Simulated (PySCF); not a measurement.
# Cl2 (chlorine) at PBE0/aug-cc-pVTZ

Aim: the energy change on altering one bond length of Cl2 (chlorine) at PBE0/aug-cc-pVTZ, from 2 runs. 

The results are computed with PySCF 2.14.0.

2 further runs of the same task are left out: 2 set aside as unsound or not needed.

**Experimental background.**

Molecular chlorine, $\mathrm{Cl_2}$: measured properties

Chlorine is a diatomic gas under ordinary conditions. The values below are compiled ones from reference works and describe the gaseous molecule.

Spectroscopy gives an equilibrium bond length of $0.1989\ \mathrm{nm}$ [7]. Another compilation has $1.99\ \text{Å}$ [2], and an old value from band spectra is $1.98\ \text{Å}$ [8]. The harmonic constant of the stretching vibration is listed as $559.7\ \mathrm{cm^{-1}}$ [2]. An older spectroscopic value of $564.9\ \mathrm{cm^{-1}}$ [7] is doubtful, since it lies above the usual harmonic constant of about $560\ \mathrm{cm^{-1}}$, and the observed fundamental is lower still.

The spectroscopic dissociation energy $D_0$ is $2.481\ \mathrm{eV}$ [7]. The bond dissociation energy at $298\ \mathrm{K}$, from thermochemical data, is $58.2\ \mathrm{kcal/mol}$ [5], or about $2.5\ \mathrm{eV}$; the same figure is also tabulated simply as the bond energy [6]. The value at $298\ \mathrm{K}$ is expected to exceed $D_0$ by about $0.04\ \mathrm{eV}$, because it includes the thermal enthalpy of the atoms and the molecule. A static calculation without spin-orbit coupling should give a well deeper than $D_0$ by roughly $0.1\ \mathrm{eV}$, about one third of it from zero-point energy and the rest from the spin-orbit lowering of the two free atoms.

The first ionization energy is given as $11.48 \pm 0.01\ \mathrm{eV}$ [1] and as $11.50\ \mathrm{eV}$ [2]. For the electron affinity there are two older values, $2.44\ \mathrm{eV}$ [13] and $2.5\ \mathrm{eV}$ [12]. Both are close to the accepted adiabatic affinity of about $2.4\ \mathrm{eV}$; the vertical affinity is much smaller, as the bond lengthens considerably in the anion.

The mean polarizability volume is $4.50\ \text{Å}^3$ from molar refraction [11]. Other compiled values are $4.6 \times 10^{-30}\ \mathrm{m^3}$ [10] and an older $46.1 \times 10^{-25}\ \mathrm{cm^3}$ [9], which agree with each other at about $4.6\ \text{Å}^3$.

The molar heat capacity of the gas at constant pressure is $34.13\ \mathrm{J\,K^{-1}\,mol^{-1}}$ at $288.15\ \mathrm{K}$ and $1\ \mathrm{atm}$ [4]. At constant volume it is $6.01\ \mathrm{cal\,K^{-1}\,mol^{-1}}$ at room temperature [3], slightly below the usual value of roughly $6.1$ in the same unit.

Sources

[1] a printed reference work, on ionization potentials of molecular species
[2] a printed reference work, on atomic polarizabilities and spectroscopic constants of diatomic molecules
[3] a printed reference work, on kinetic theory and specific heats of gases
[4] a printed reference work, on heat capacities of gases and energy equipartition
[5] a printed reference work, on bond dissociation energies of gaseous molecules
[6] a printed reference work, on lone pairs, electronegativity and diatomic bond energies
[7] a printed reference work, on molecular spectroscopy data for small molecules
[8] a printed reference work, on interatomic potentials and constants of diatomic molecules
[9] a printed reference work, on high-pressure gas chromatography with supercritical mobile phases
[10] a printed reference work, on induced dipole interactions and molecular polarizabilities
[11] a printed reference work, on dipole moments and polarizabilities of small molecules
[12] a printed reference work, on ionization and excitation processes in gas plasmas
[13] a printed reference work, on molecular dipole moments, polarizabilities and electron affinities

The runs below aren't set against these values.

## Step 1: Starting point

The species is Cl2 (2 atoms), meant as a singlet with charge 0. SMILES: `ClCl`. The shape is that of a PBE0-D4/def2-TZVP optimisation.

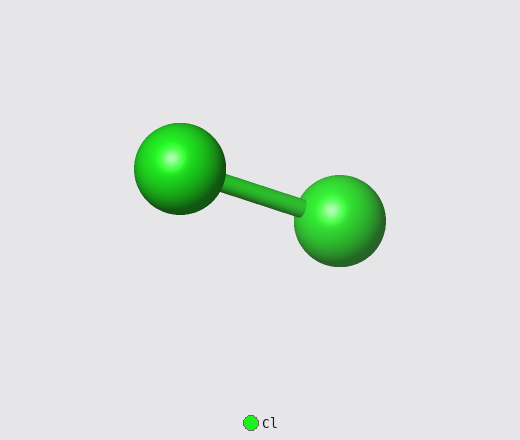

Viewed from a chosen angle; chlorine green.

## Step 2: A single-point energy at PBE0/aug-cc-pVTZ

File run.py:

```python
from pyscf import gto, dft

mol = gto.Mole()
mol.atom = 'Cl 0.845690 -0.281600 0.433600; Cl -0.845690 0.281600 -0.433600'
mol.basis = 'aug-cc-pvtz'
mol.max_memory = 1860
mol.spin = 0
mol.verbose = 3
mol.build()

calc0 = dft.RKS(mol, xc='pbe0')
calc0.conv_tol = 1e-10
calc0.grids.level = 5
calc0.kernel()
if not calc0.converged:
    calc0 = calc0.newton().run(calc0.mo_coeff, calc0.mo_occ)

etot = calc0.e_tot
print(f'total energy: {etot:.8f} hartree')
```

The run is started by

```bash
$ OMP_NUM_THREADS=1 python run.py
```

The program printed:

```text
converged SCF energy = -920.104143035428
total energy: -920.10414304 hartree
```

Wall time 6.3 s (1 thread of Arm Neoverse V1, shared host); peak memory 0.47 GiB.

## Step 3: The distorted shape

File input.py:

```python
from pyscf import gto, dft

mol = gto.Mole()
mol.atom = '''
Cl     2.077584    -0.691798     1.065214
Cl    -1.598122     0.532147    -0.819385
'''
mol.unit = 'bohr'
mol.verbose = 4
mol.basis = 'aug-cc-pvtz'
mol.max_memory = 1860
mol.build()

mf = dft.RKS(mol, xc='pbe0')
mf.conv_tol = 1e-10
mf.grids.level = 5
mf.kernel()
if not mf.converged:
    mf = mf.newton().run(mf.mo_coeff, mf.mo_occ)

e_tot = mf.e_tot
print('E(%s) = %.9f' % ('PBE0', e_tot))
```

The run is started by

```bash
$ OMP_NUM_THREADS=1 python input.py
```

The program printed:

```text
PySCF version 2.14.0

[INPUT] num. atoms = 2
[INPUT] num. electrons = 34
[INPUT] charge = 0
[INPUT] spin (= nelec alpha-beta = 2S) = 0
[INPUT] symmetry False subgroup None
[INPUT] Mole.unit = bohr
[INPUT] Symbol           X                Y                Z      unit          X                Y                Z       unit  Magmom
[INPUT]  1 Cl     1.099410106572  -0.366083736160   0.563686973553 AA    2.077584000000  -0.691798000000   1.065214000000 Bohr   0.0
[INPUT]  2 Cl    -0.845689742670   0.281600065259  -0.433599868970 AA   -1.598122000000   0.532147000000  -0.819385000000 Bohr   0.0

nuclear repulsion = 67.0814120193487
number of shells = 26
number of NR pGTOs = 150
number of NR cGTOs = 100
basis = aug-cc-pvtz
ecp = {}

******** <class 'pyscf.dft.rks.RKS'> ********
method = RKS
initial guess = minao
damping factor = 0
level_shift factor = 0
DIIS = <class 'pyscf.scf.diis.CDIIS'>
diis_start_cycle = 1
diis_space = 8
diis_damp = 0
SCF conv_tol = 1e-10
SCF conv_tol_grad = None
SCF max_cycles = 50
direct_scf = True
direct_scf_tol = 1e-13
XC library pyscf.dft.libxc version 7.0.0
    S. Lehtola, C. Steigemann, M. J.T. Oliveira, and M. A.L. Marques.,  SoftwareX 7, 1–5 (2018)
XC functionals = pbe0
radial grids:
    Treutler-Ahlrichs [JCP 102, 346 (1995); DOI:10.1063/1.469408] (M4) radial grids

becke partition: Becke, JCP 88, 2547 (1988); DOI:10.1063/1.454033
pruning grids: <function nwchem_prune>
grids dens level: 5
symmetrized grids: False
atomic radii adjust function: <function treutler_atomic_radii_adjust>
small_rho_cutoff = 0
Set gradient conv threshold to 1e-05
Initial guess from minao.
tot grids = 86096
init E= -920.035822229806
  HOMO = -0.336956691040801  LUMO = -0.236014348124145  gap/eV = 2.74678
cycle= 1 E= -920.079310435346  delta_E= -0.0435  |g|= 0.135  |ddm|= 1.04
  HOMO = -0.345087624795819  LUMO = -0.201204596500058  gap/eV = 3.91526
cycle= 2 E= -920.081966338441  delta_E= -0.00266  |g|= 0.0614  |ddm|= 0.0916
  HOMO = -0.339009302244477  LUMO = -0.190650072608222  gap/eV = 4.03706
cycle= 3 E= -920.082695922228  delta_E= -0.00073  |g|= 0.029  |ddm|= 0.0455
  HOMO = -0.341417793143508  LUMO = -0.192556517683693  gap/eV = 4.05072
cycle= 4 E= -920.082919047927  delta_E= -0.000223  |g|= 0.000667  |ddm|= 0.0145
  HOMO = -0.341633094010024  LUMO = -0.192744038865553  gap/eV = 4.05148
cycle= 5 E= -920.082919148629  delta_E= -1.01e-07  |g|= 0.000319  |ddm|= 0.000677
  HOMO = -0.341570874798992  LUMO = -0.192678640607675  gap/eV = 4.05156
cycle= 6 E= -920.082919167683  delta_E= -1.91e-08  |g|= 1.23e-05  |ddm|= 0.000221
  HOMO = -0.34156827816878  LUMO = -0.192675085515631  gap/eV = 4.05159
cycle= 7 E= -920.082919167731  delta_E= -4.79e-11  |g|= 1.42e-06  |ddm|= 1.04e-05
  HOMO = -0.341568965776606  LUMO = -0.192675873551656  gap/eV = 4.05159
Extra cycle  E= -920.082919167731  delta_E= 4.55e-13  |g|= 1.02e-06  |ddm|= 2.01e-06
converged SCF energy = -920.082919167731
E(PBE0) = -920.082919168
```

Run time: 6.6 s. Hardware: 1 thread of Arm Neoverse V1, shared host; peak memory 0.47 GiB.

## Step 4: Outcome

At PBE0/aug-cc-pVTZ:

```
                                                           quantity          value
                                          first shape: total energy  -920.10414 Eh
                                         first shape: dipole moment         0.00 D
                                           first shape: HOMO energy       -8.72 eV
                                           first shape: LUMO energy       -3.09 eV
                                         first shape: HOMO–LUMO gap        5.63 eV
                                      distorted shape: total energy  -920.08292 Eh
                                     distorted shape: dipole moment         0.00 D
                                       distorted shape: HOMO energy       -9.29 eV
                                       distorted shape: LUMO energy       -5.24 eV
                                     distorted shape: HOMO–LUMO gap        4.05 eV
energy change with the Cl1–Cl2 bond stretched from 1.982 to 2.280 Å       0.578 eV
```

In words: With the Cl1–Cl2 bond stretched from 1.982 to 2.280 Å the energy rises by 0.58 eV (13.3 kcal/mol).
